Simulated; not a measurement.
# Y (100): surface energy and levels

The task, for Y: compute energy, relaxation and work function or band edges of the (100) face.

Program: an electronic-structure code. Level of theory: DFT PBE, scalar-relativistic, plane waves, PAW. These are calculated values, not measurements.

1 further run of the same task is left out (set aside as unsound or not needed).

**Experimental background.**

The stable form of yttrium under ordinary conditions is the hcp α phase. Its hexagonal cell is given in a reference work as a = 3.65 Å and c = 5.73 Å [3]. A measurement on yttrium foil by EXAFS at the Y K-edge gives a first-shell Y–Y distance of 3.61 ± 0.01 Å, fitted as one shell of 12 neighbours [7]. In the hcp cell these are six neighbours at the distance a and six slightly closer ones, so the fitted distance is an average over the two sets and agrees with the cell.

The energy needed to separate the crystal into atoms comes from reference works. One gives 100.49 kcal/mol at 0 K and 100.7 kcal/mol at 298.15 K [2]; the difference of about 0.2 kcal/mol reflects the larger heat content of the gas. The formation enthalpy of the atomic gas is also given as 421.3 kJ/mol [1], which matches the room-temperature value. Cohesive energies are listed as 4.37 eV/atom at 0 K, relative to neutral ground-state atoms [5], and as 100.8 kcal/mol [6]; these are the same value in different units. A static calculation leaves out the zero-point motion of the crystal, and its cohesive energy should therefore be compared with the 0 K value raised by roughly 0.02 eV/atom.

The standard entropy at 298 K is 44.4 J/(mol K) [4]. The transition from the α phase to the bcc β phase, which takes place on heating shortly below the melting point, has a compiled enthalpy of 4.99 kJ/mol [4], also given as 5.0 kJ/mol [11].

The compiled densities are 4.47 g/cm³ [10], 4.457 g/cm³ [8] and 4.478 g/cm³ [9]. The first is the usual value and agrees with the cell above; the other two are slightly off, one low and one high.

Sources

[1] a printed reference work, on standard thermodynamic data of minerals and elements
[2] a printed reference work, on thermochemical properties of yttrium and zinc compounds
[3] a printed reference work, on periodic table of element crystal structure data
[4] a printed reference work, on thermodynamic properties of rare-earth metals
[5] a printed reference work, on covalent crystals and cohesive energies of elements
[6] a printed reference work, on crystal bonding, cohesive energies and elasticity of elements
[7] "Local Environment of Sc and Y Dopant Ions in Aluminum Nitride Thin Films" (2024, doi:10.1021/acsaelm.3c01390)
[8] a printed reference work, on nodularising agents and rare earths for cast iron
[9] a printed reference work, on physical and magnetic constants of rare-earth metals
[10] a printed reference work, on physical constants of elements and simple compounds
[11] a printed reference work, on enthalpies of polymorphic transitions in elements and compounds

The runs below aren't set against these values.

## 1. The structure to begin with

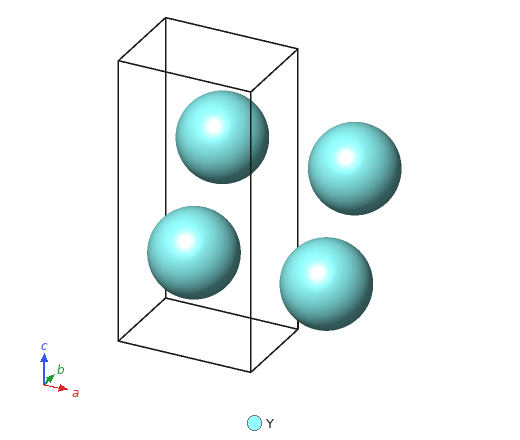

The starting structure, seen slightly off an axis (yttrium teal). 2×1×1 cells are drawn.

As a file:

```
CELL_PARAMETERS angstrom
3.65710 0.00000 0.00000
-1.82855 3.16715 0.00000
0.00000 0.00000 5.67407
ATOMIC_POSITIONS crystal
Y 0.33333 0.66667 0.25000
Y 0.66667 0.33333 0.75000
```

It is the result of an earlier relaxation at this level (volume 32.86 Å³/atom; gap on the mesh: none (metal)).

## 2. Bulk reference on the slab's mesh

Contents of input.yaml:

```yaml
crystal:
  lattice:
    - [3.6571046517, 0.0, 0.0]
    - [0.0, 5.674065978, 0.0]
    - [1.8285523259, 0.0, 3.1671455327]
  atoms:
    - { symbol: "Y", position: [0.3333333333, 0.75, 0.3333333333] }
    - { symbol: "Y", position: [0.6666666667, 0.25, 0.6666666667] }
basis:
  ecutwfc: 420
kpoints:
  mp_grid: { grid: [10, 6, 11] }
hamiltonian:
  xc: pbe
scf:
  occupations: { method: gaussian, width: 0.1 }
output:
  forces: true
  stress: true
  eigenvalues: true
```

On the command line:

```
$ dft run input.yaml --threads 1 --pin off --max-ram 2560MiB --backend cpu --events-out ev --progress --plain --runs-dir out
```

The program printed (excerpt; [...] marks lines left out):

```text
Warning: crystal.symmetry: narrowed to the stabiliser of the k-point mesh — unitary ops 24 → 4; excluded 20 operations that carry a point of the 10×6×11 mesh (shift [0, 0, 0]) off the mesh (the run samples exactly the mesh kpoints.mp_grid names, as under crystal.symmetry.detect: false, [...]
Warning: RAYON_NUM_THREADS=1 ignored (pool sized by the plan → 1); use --threads N
[...]
Pseudopotentials: kind: paw
Pseudopotential: Y, paw, valence charge 11, recommended cutoff 420 eV (normal), Y.paw
Functional definition: PBE
[...]
Crystal: 2 atoms, lattice volume = 65.720 Å³
Basis set: ecut = 420 eV, 1267 PW (Γ), exchange–correlation on 50×80×50 points (8 copies of the dense FFT grid, shifted against one another)
Bands: 15, of which v1, the nominal top of the filled ones, is band 11 counted from 1 (10 counted from 0)
Symmetry: 4 space group operations
k-points: 224 of 660
[...]
SCF iter   6: F=-7697.349441 eV  HF=-7697.349441 eV  |F-HF|=6.31e-9  |Δ(HF+E_count)|=   1.72e-8  Δρ=4.42e-6  dr2=9.94e-9  ethr=3.00e-10  ⟨swp⟩=2.4  Hψ=12660  notcnv=0
[...]
SCF converged after 6 iterations
Free energy (F): -7697.349441 eV
[...]
E sigma→0 (E₀):  -7697.341513 eV
Entropy (-TS):   -0.015856 eV (-7.928 meV/atom)
Fermi energy:    9.327946 eV
[...]
--- Forces (eV/Å), atoms counted from 1 ---
  atom   1  Y      0.00048268     0.00000000    -0.00413545
  atom   2  Y     -0.00048268     0.00000000     0.00413545
[...]
--- Stress (GPa, compression-positive) ---
        0.008752       0.000000       0.003383
        0.000000      -0.123468       0.000000
        0.003383       0.000000      -0.041933
  P = ⅓ Tr σ = -0.0522 GPa (-0.522 kbar)
--- Band table (eV; the first three rows and the last of 224) ---
  k-point 0: bands = ["-33.3273", "-33.2504", "-13.6221", "-13.1481", "-13.1477", "-13.0536", "-13.0533", "-13.0121", "4.6822", "7.5002", "10.2802", "11.0608", "11.0609", "11.4559", "11.6867"]
[...]
```

Run time: 9.6 s. Hardware: 1 thread of Arm Neoverse V1, shared host; peak memory 0.45 GiB.

The bulk reference has the slab's in-plane cell, mesh and smearing. Its energy with the smearing taken to zero: -3848.6708 eV/atom.

## 3. Cutting the (100) slab

Miller indices refer to the conventional cell of the relaxed bulk, P6_3/mmc (No. 194): a = 3.657 Å, b = 3.657 Å, c = 5.674 Å, α = 90.00°, β = 90.00°, γ = 120.00°.

Cut from the relaxed bulk: a (100) slab, 13.7 Å thick as cut, with 15 Å of vacuum; its outer planes are Y (top) and Y (bottom).

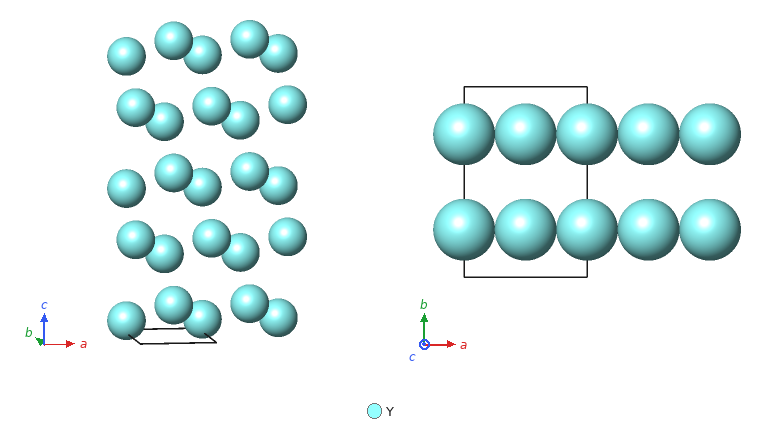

The slab as cut, seen from the side (left, normal up) and from above (right); yttrium teal. 2×1 surface cells are drawn, with atoms on the cell's edges repeated; the outline under the slab is one cell, and the vacuum is left out.

## 4. The slab as cut, atoms at the bulk's places

The cell repeats along c, and a dipole correction in the vacuum removes the field between the copies.

Contents of input.yaml:

```yaml
crystal:
  lattice:
    - [3.6571046517, 0.0, 0.0]
    - [0.0, 5.674065978, 0.0]
    - [0.0, 0.0, 28.7242973083]
  atoms:
    - { symbol: "Y", position: [0.0, 0.75, 0.261102993] }
    - { symbol: "Y", position: [0.5, 0.25, 0.2978563787] }
    - { symbol: "Y", position: [0.5, 0.75, 0.3713631501] }
    - { symbol: "Y", position: [0.0, 0.25, 0.4081165358] }
    - { symbol: "Y", position: [0.0, 0.75, 0.4816233072] }
    - { symbol: "Y", position: [0.5, 0.25, 0.5183766928] }
    - { symbol: "Y", position: [0.5, 0.75, 0.5918834642] }
    - { symbol: "Y", position: [0.0, 0.25, 0.6286368499] }
    - { symbol: "Y", position: [0.0, 0.75, 0.7021436213] }
    - { symbol: "Y", position: [0.5, 0.25, 0.738897007] }
basis:
  ecutwfc: 420
kpoints:
  mp_grid: { grid: [10, 6, 1] }
hamiltonian:
  xc: pbe
scf:
  occupations: { method: gaussian, width: 0.1 }
output:
  forces: true
  stress: true
  eigenvalues: true
  write_density: true
  write_potential: true
  elf: true
  volumetric_format: npy
efield:
  axis: 3
  dipole_correction: true
```

On the command line:

```
$ dft run input.yaml --threads 1 --pin off --max-ram 2560MiB --backend cpu --events-out ev --progress --plain --runs-dir out
```

The program printed:

```text
Warning: RAYON_NUM_THREADS=1 ignored (pool sized by the plan → 1); use --threads N
Engine: dft, aarch64-unknown-linux-gnu
[... 3 set-up lines as earlier in the session ...]
  parameter kappa = 0.804
  parameter beta = 0.06672455060314922
  exchange = pbe_x(kappa = kappa, mu = beta*pi^2/3)
  correlation = pbe_c(beta = beta)
Crystal: 10 atoms, lattice volume = 596.048 Å³
Basis set: ecut = 420 eV, 11633 PW (Γ), exchange–correlation on 50×80×384 points (8 copies of the dense FFT grid, shifted against one another)
Bands: 66, of which v1, the nominal top of the filled ones, is band 55 counted from 1 (54 counted from 0)
[... 1 set-up line as earlier in the session ...]
k-points: 24 of 60
Non-local potential: Y, projectors of the file, l = 0: 3, l = 1: 2, l = 2: 2, l = 3: 1
PAW form: soft (Blöchl's): semilocal exchange-correlation on the pseudo side does not see the compensation charge
PAW one-centre angular grid: Y, 590 points (default); XC on 64 Gauss nodes
Initial density: superposition of atomic densities (neutral atoms: chi_scale 0, normalization atom), corrected by the library's trained network
Initial wavefunctions: pseudopotential atomic-orbital guess
Functional: x = pbe(κ = 0.804, μ = 0.2195149727645171), c = pbe(β = 0.06672455060314922)
SCF iter   1: F=—  HF=-38484.166939 eV  |F-HF|=—  |Δ(HF+E_count)|=         —  Δρ=3.02e-3  dr2=7.38e-1  ethr=1.77e-3  p=0.000 e·Å  D=2.25e-14 V/Å  ΔV_dip=-0.00 eV  dr2_dipole=5.75e-8  V_vac-E_F(+/−)=2.92/2.92 eV  ⟨swp⟩=9.6  Hψ=6966  notcnv=0
efield: sawtooth ramp at fractional position 0.9500 (placed from the atoms, in the widest stretch of the axis that holds none; the zero of the levels goes with the place), width 0.1000; the density the first Hamiltonian is built on has a dipole p = 0.000 e·Å; the dipole correction subtracts the counter field D = 2.25e-14 V/Å, which shifts the + side's vacuum level by -0.00 eV against the − side's; the planar-averaged density in the ramp window peaks in size at 1.1e-4 e/Å³
preconditioner: auto → LDOS  [metal: Δε(μ)=0.003 eV  Ē_g=1.882 eV  σ=0.100 eV  W_gap=0.02  n_scr=82 (ndim 8)  ℏωp=8.3 eV  f_vac=0.384  D(μ)=17.36/eV (n_scr^D=130)  β→1.0]
SCF iter   2: F=—  HF=-38484.137765 eV  |F-HF|=—  |Δ(HF+E_count)|=   2.92e-2  Δρ=1.17e-3  dr2=5.17e-2  ethr=6.71e-4  p=0.000 e·Å  D=1.72e-5 V/Å  ΔV_dip=-0.00 eV  dr2_dipole=1.55e-6  V_vac-E_F(+/−)=3.31/3.31 eV  ⟨swp⟩=2.3  Hψ=1972  notcnv=0  defer=21
SCF iter   3: F=—  HF=-38484.138830 eV  |F-HF|=—  |Δ(HF+E_count)|=   1.07e-3  Δρ=5.00e-4  dr2=6.38e-3  ethr=4.70e-5  p=-0.000 e·Å  D=-7.88e-6 V/Å  ΔV_dip=0.00 eV  dr2_dipole=1.50e-6  V_vac-E_F(+/−)=3.32/3.32 eV  ⟨swp⟩=2.0  Hψ=2578  notcnv=0  defer=21
SCF iter   4: F=—  HF=-38484.139004 eV  |F-HF|=—  |Δ(HF+E_count)|=   1.73e-4  Δρ=2.83e-4  dr2=1.01e-3  ethr=5.80e-6  p=0.000 e·Å  D=1.95e-5 V/Å  ΔV_dip=-0.00 eV  dr2_dipole=5.93e-7  V_vac-E_F(+/−)=3.33/3.34 eV  ⟨swp⟩=2.0  Hψ=2616  notcnv=0  defer=21
SCF iter   5: F=—  HF=-38484.138866 eV  |F-HF|=—  |Δ(HF+E_count)|=   1.38e-4  Δρ=7.82e-5  dr2=9.92e-5  ethr=9.15e-7  p=0.000 e·Å  D=1.24e-5 V/Å  ΔV_dip=-0.00 eV  dr2_dipole=4.87e-7  V_vac-E_F(+/−)=3.34/3.34 eV  ⟨swp⟩=2.1  Hψ=2606  notcnv=0  defer=21
SCF iter   6: F=—  HF=-38484.138620 eV  |F-HF|=—  |Δ(HF+E_count)|=   2.46e-4  Δρ=2.05e-5  dr2=8.70e-6  ethr=9.02e-8  p=0.000 e·Å  D=6.99e-6 V/Å  ΔV_dip=-0.00 eV  dr2_dipole=2.15e-8  V_vac-E_F(+/−)=3.35/3.35 eV  ⟨swp⟩=2.3  Hψ=2705  notcnv=0  defer=18
SCF iter   7: F=—  HF=-38484.138622 eV  |F-HF|=—  |Δ(HF+E_count)|=   2.14e-6  Δρ=8.09e-6  dr2=7.57e-7  ethr=7.91e-9  p=0.000 e·Å  D=2.17e-6 V/Å  ΔV_dip=-0.00 eV  dr2_dipole=3.29e-11  V_vac-E_F(+/−)=3.35/3.35 eV  ⟨swp⟩=2.2  Hψ=2484  notcnv=0  defer=18
SCF iter   8: F=—  HF=-38484.138622 eV  |F-HF|=—  |Δ(HF+E_count)|=   7.66e-8  Δρ=2.94e-6  dr2=1.03e-7  ethr=9.09e-11  p=0.000 e·Å  D=1.19e-6 V/Å  ΔV_dip=-0.00 eV  dr2_dipole=4.55e-10  V_vac-E_F(+/−)=3.35/3.35 eV  ⟨swp⟩=25.6  Hψ=14370  notcnv=0
SCF iter   9: F=-38484.138622 eV  HF=-38484.138622 eV  |F-HF|=4.21e-9  |Δ(HF+E_count)|=   6.57e-9  Δρ=9.07e-7  dr2=1.27e-8  ethr=9.09e-11  p=0.000 e·Å  D=4.48e-7 V/Å  ΔV_dip=-0.00 eV  dr2_dipole=5.15e-10  V_vac-E_F(+/−)=3.35/3.35 eV  ⟨swp⟩=10.7  Hψ=10352  notcnv=0
WARN: efield: at this solve's end the planar-averaged density reaches 2.16e-5 e/Å³ inside the ramp window [0.9152, 0.0848] (bound 1e-5 e/Å³); the window's nearer edge stands 5.06 Å from this solve's nearest atom along the axis. Its work functions, free energy, forces, stress, dipole, levels and responses can be off, and this figure does not tell by how much. A short vacuum, a low `basis.ecutwfc` or `basis.ecutrho_ratio` and negative occupations (`scf.occupations.method`) can put density there. See the manual's quickstart, § The vacuum guard
SCF 1 converged in 9 iterations: F = -38484.138622 eV  dr2 = 1.27e-8
WARN: The output density's exchange-correlation potential varies sharply where the density is thin. Do not read a vacuum level from v_tot or v_xc, or from such a field of the output density. On a cell that repeats whose density bears no net charge and no dipole along the vacuum's axis use v_es (v_loc + v_h of the components); under efield.dipole_correction with no amplitude use v_es + v_field, which holds any external_charges[].barrier, or the levels of the report's work_function block, which leave it out; under a non-zero efield.amplitude the vacuum is tilted and has no level; on a cell that repeats and bears such a dipole with no correction it is tilted too, and efield.dipole_correction with no amplitude gives each side of its ramp a level where efield: is served; in a cell that repeats whose density bears a net charge (total_charge, or a fill off its count) it is curved and has none; of a slab under crystal.periodic whose density bears no net charge use v_es, which has a level on each side, short of where the two are joined; of another it falls or rises all the way out and has none; of a slab beside external_charges read slab_vacuum_level instead, which it has where they leave it neutral. The grid or the basis barely resolves most such structure, and the values can differ between equally converged runs; as a rule a tighter scf.convergence.dr2_threshold does not remove it. Where the density itself ripples (under the LDA too) a higher basis.ecutwfc lessens it. The files hold the spikes' plane waves up to the density's cutoff. Files: v_tot_of_output_density and the like, and their columns of v_z.tsv (output.write_potential); v_xc_of_output_density and the like, and their columns of v_comp_z.tsv (output.write_potential_components). Measured: with its Gaussian average of σ = 0.25 Å subtracted twice, the exchange-correlation potential is over 0.1 eV at 4059 of the grid points where the equally averaged density (valence and model cores) is under 1e-3 e/Å³, and 0.761 eV at the most among them, at an averaged density of 4.0e-7 e/Å³. The input density's (outcome.potential() and, of a run that writes arrays, v_tot and v_xc) is over 0.1 eV, so measured, at 1205 points of its own thin density, 0.473 eV at the most. See output.write_potential in the manual, Limitations
SCF converged after 9 iterations
Free energy (F): -38484.138622 eV
Harris-Foulkes:  -38484.138622 eV  (|F-HF|=4.21e-9)
Internal energy: -38484.045186 eV  (E = F + TS)
E sigma→0 (E₀):  -38484.091904 eV
Entropy (-TS):   -0.093436 eV (-9.344 meV/atom)
Fermi energy:    3.732247 eV
Dipole field:    D = 0.000018 V/Å  (p = 0.000060 e·Å, saw-weighted, corrected)
Work function:   Φ+ = 3.3497 eV   Φ− = 3.3503 eV
Levels:          The Fermi level and band energies are counted from a zero that moves with the ramp; work functions are not
Vacuum region:   at the solve's end the planar-averaged density reaches 2.16e-5 e/Å³ inside the ramp window [0.9152, 0.0848] (bound 1e-5 e/Å³)
--- Per-component energies (eV) ---
  E_band       = -1845.221096
  E_kinetic    = 3037.921620
  E_local      = -58120.171411  (includes V_loc(G=0)·N_el)
  E_nonlocal   = 501.764163
  E_hartree    = 27623.455999
  E_xc         = -1724.624182
  E_vxc        = -1978.977776  (∫ρ·V_xc dr)
  E_paw        = -28253.487247  (= ΣΔE_a)
  E_vpaw       = -532.672583  (= ΣTr[D̂ρ^β])
  E_aug_tail   = 0.000032  (compensation charges beyond the density's cutoff)
  E_efield     = 0.000000  (sawtooth field / dipole correction)
  E_vefield    = 0.000000  (∫n·V_field dr)
  E_ewald      = 18451.095840
  E_smearing   = -0.093436  (= −TS)
  E_closure    = -0.000000  (closes the sum)
  Σ components = -38484.138622   (vs F -38484.138622, Δ=0.00e0)
--- Forces (eV/Å), atoms counted from 1 ---
  atom   1  Y      0.00000000     0.00000000     0.19876930
  atom   2  Y      0.00000000     0.00000000     0.29366925
  atom   3  Y      0.00000000    -0.00000000    -0.38726755
  atom   4  Y      0.00000000    -0.00000000    -0.14353781
  atom   5  Y      0.00000000     0.00000000     0.06890392
  atom   6  Y      0.00000000    -0.00000000    -0.06890811
  atom   7  Y      0.00000000     0.00000000     0.14353912
  atom   8  Y      0.00000000     0.00000000     0.38726549
  atom   9  Y      0.00000000    -0.00000000    -0.29367447
  atom  10  Y      0.00000000    -0.00000000    -0.19877046
  max |Σ_I F_I| component: 1.13e-5 eV/Å
--- Stress (GPa, compression-positive) ---
       -0.423147      -0.000000       0.000000
       -0.000000      -0.708853      -0.000000
        0.000000      -0.000000      -0.696636
  P = ⅓ Tr σ = -0.6095 GPa (-6.095 kbar)
--- Band table (eV; the first three rows and the last of 24) ---
  k-point 0: bands = ["-39.5238", "-39.5238", "-39.0648", "-39.0648", "-38.9069", "-38.8665", "-38.8521", "-38.8414", "-38.8110", "-38.8109", "-19.5865", "-19.5865", "-19.5636", "-19.5636", "-19.3386", "-19.3386", "-19.1809", "-19.1339", "-19.1166", "-19.1063", "-19.0398", "-18.9923", "-18.9521", "-18.9499", "-18.9208", "-18.9205", "-18.9197", "-18.8328", "-18.8294", "-18.8156", "-18.7638", "-18.7539", "-18.7382", "-18.7077", "-18.6854", "-18.6853", "-18.6394", "-18.6329", "-18.6325", "-18.6054", "-0.7455", "-0.3042", "0.3035", "1.0392", "1.7250", "2.0611", "2.4377", "2.5896", "2.8046", "2.8168", "3.0534", "3.3718", "3.6135", "3.6787", "3.8268", "3.9030", "4.3031", "4.3621", "4.5380", "4.7713", "5.1010", "5.1081", "5.1708", "5.1932", "5.3041", "5.3050"]
  k-point 1: bands = ["-39.5234", "-39.5234", "-39.0650", "-39.0650", "-38.9025", "-38.8634", "-38.8499", "-38.8451", "-38.8144", "-38.8140", "-19.5952", "-19.5952", "-19.5443", "-19.5443", "-19.3364", "-19.3364", "-19.1625", "-19.1449", "-19.1434", "-19.0643", "-19.0243", "-19.0143", "-19.0095", "-18.9226", "-18.9224", "-18.9184", "-18.8902", "-18.8272", "-18.8218", "-18.8200", "-18.7560", "-18.7514", "-18.7315", "-18.6991", "-18.6990", "-18.6950", "-18.6480", "-18.6428", "-18.6399", "-18.6394", "-0.5652", "-0.1334", "0.4532", "1.1445", "1.7388", "1.9332", "2.3167", "2.5654", "2.7163", "2.7264", "3.2265", "3.3213", "3.5668", "3.6576", "3.7328", "3.9941", "4.1672", "4.4118", "4.6311", "4.8056", "4.8373", "4.8857", "5.1251", "5.2204", "5.2606", "5.3269"]
  k-point 2: bands = ["-39.5228", "-39.5228", "-39.0653", "-39.0653", "-38.8904", "-38.8601", "-38.8505", "-38.8439", "-38.8237", "-38.8218", "-19.6013", "-19.6013", "-19.5171", "-19.5171", "-19.3320", "-19.3320", "-19.1692", "-19.1484", "-19.0825", "-19.0720", "-19.0441", "-19.0364", "-19.0154", "-18.9265", "-18.9264", "-18.9168", "-18.8414", "-18.8165", "-18.8086", "-18.7942", "-18.7509", "-18.7351", "-18.7232", "-18.7206", "-18.7128", "-18.7083", "-18.7020", "-18.6718", "-18.6713", "-18.6599", "-0.0553", "0.3510", "0.8794", "1.4189", "1.4782", "1.7919", "1.8750", "2.1966", "2.4030", "2.4250", "3.4680", "3.5423", "3.6387", "3.6483", "3.8929", "4.0288", "4.1581", "4.4904", "4.5685", "4.5847", "4.7737", "4.8085", "5.0021", "5.0230", "5.0685", "5.1517"]
  k-point 23: bands = ["-39.5059", "-39.5059", "-39.0486", "-39.0486", "-38.8533", "-38.8533", "-38.8269", "-38.8269", "-38.8152", "-38.8152", "-19.6141", "-19.6141", "-19.5572", "-19.5572", "-19.5233", "-19.5233", "-19.1547", "-19.1547", "-19.1393", "-19.1393", "-19.1038", "-19.1038", "-19.0950", "-19.0950", "-19.0058", "-19.0058", "-18.9666", "-18.9666", "-18.8290", "-18.8290", "-18.8206", "-18.8206", "-18.7651", "-18.7651", "-18.7251", "-18.7251", "-18.7250", "-18.7250", "-18.7000", "-18.7000", "2.2118", "2.2118", "2.2142", "2.2142", "2.4406", "2.4406", "2.5124", "2.5124", "2.6700", "2.6700", "3.7202", "3.7202", "3.8613", "3.8613", "3.8670", "3.8670", "3.9120", "3.9120", "4.2003", "4.2003", "4.4009", "4.4009", "4.5530", "4.5530", "4.7605", "4.7605"]
```

Wall time 2.8 min (1 thread of Arm Neoverse V1, shared host); peak memory 0.93 GiB.

This gives work function 3.35 eV.

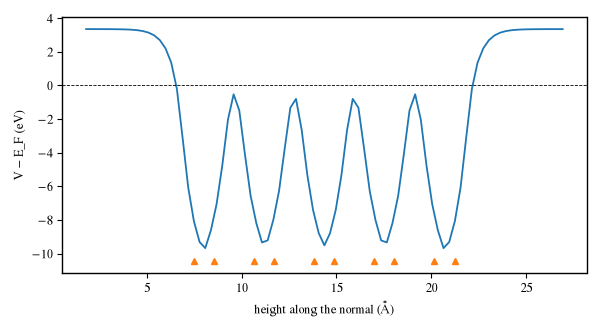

Plane-averaged electrostatic potential energy of an electron across the slab, counted from the Fermi level; triangles mark the atomic planes. The flat parts are the vacuum levels.

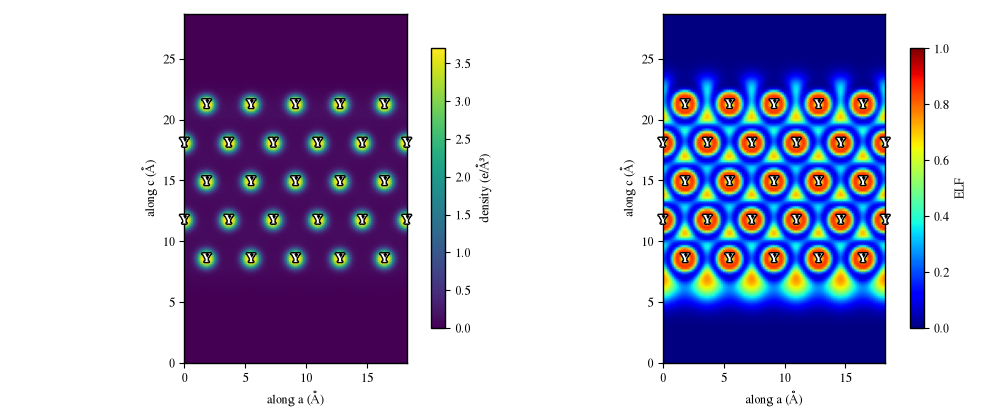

Density (left) and ELF (right) in a lattice plane of the grid's cell (edges 3.66 and 28.72 Å, at 0.250 of the third edge), which holds Y. Only atoms in the plane are labelled. Both are smooth fields of the valence electrons: close to the nuclei they are not physical.

Maxima of ELF outside the ion cores: 0.80 between the atoms, 2.5 Å from Y; 0.75 outside the outer layer, 2.3 Å from Y.

(Part 1 of 4 ends here.)
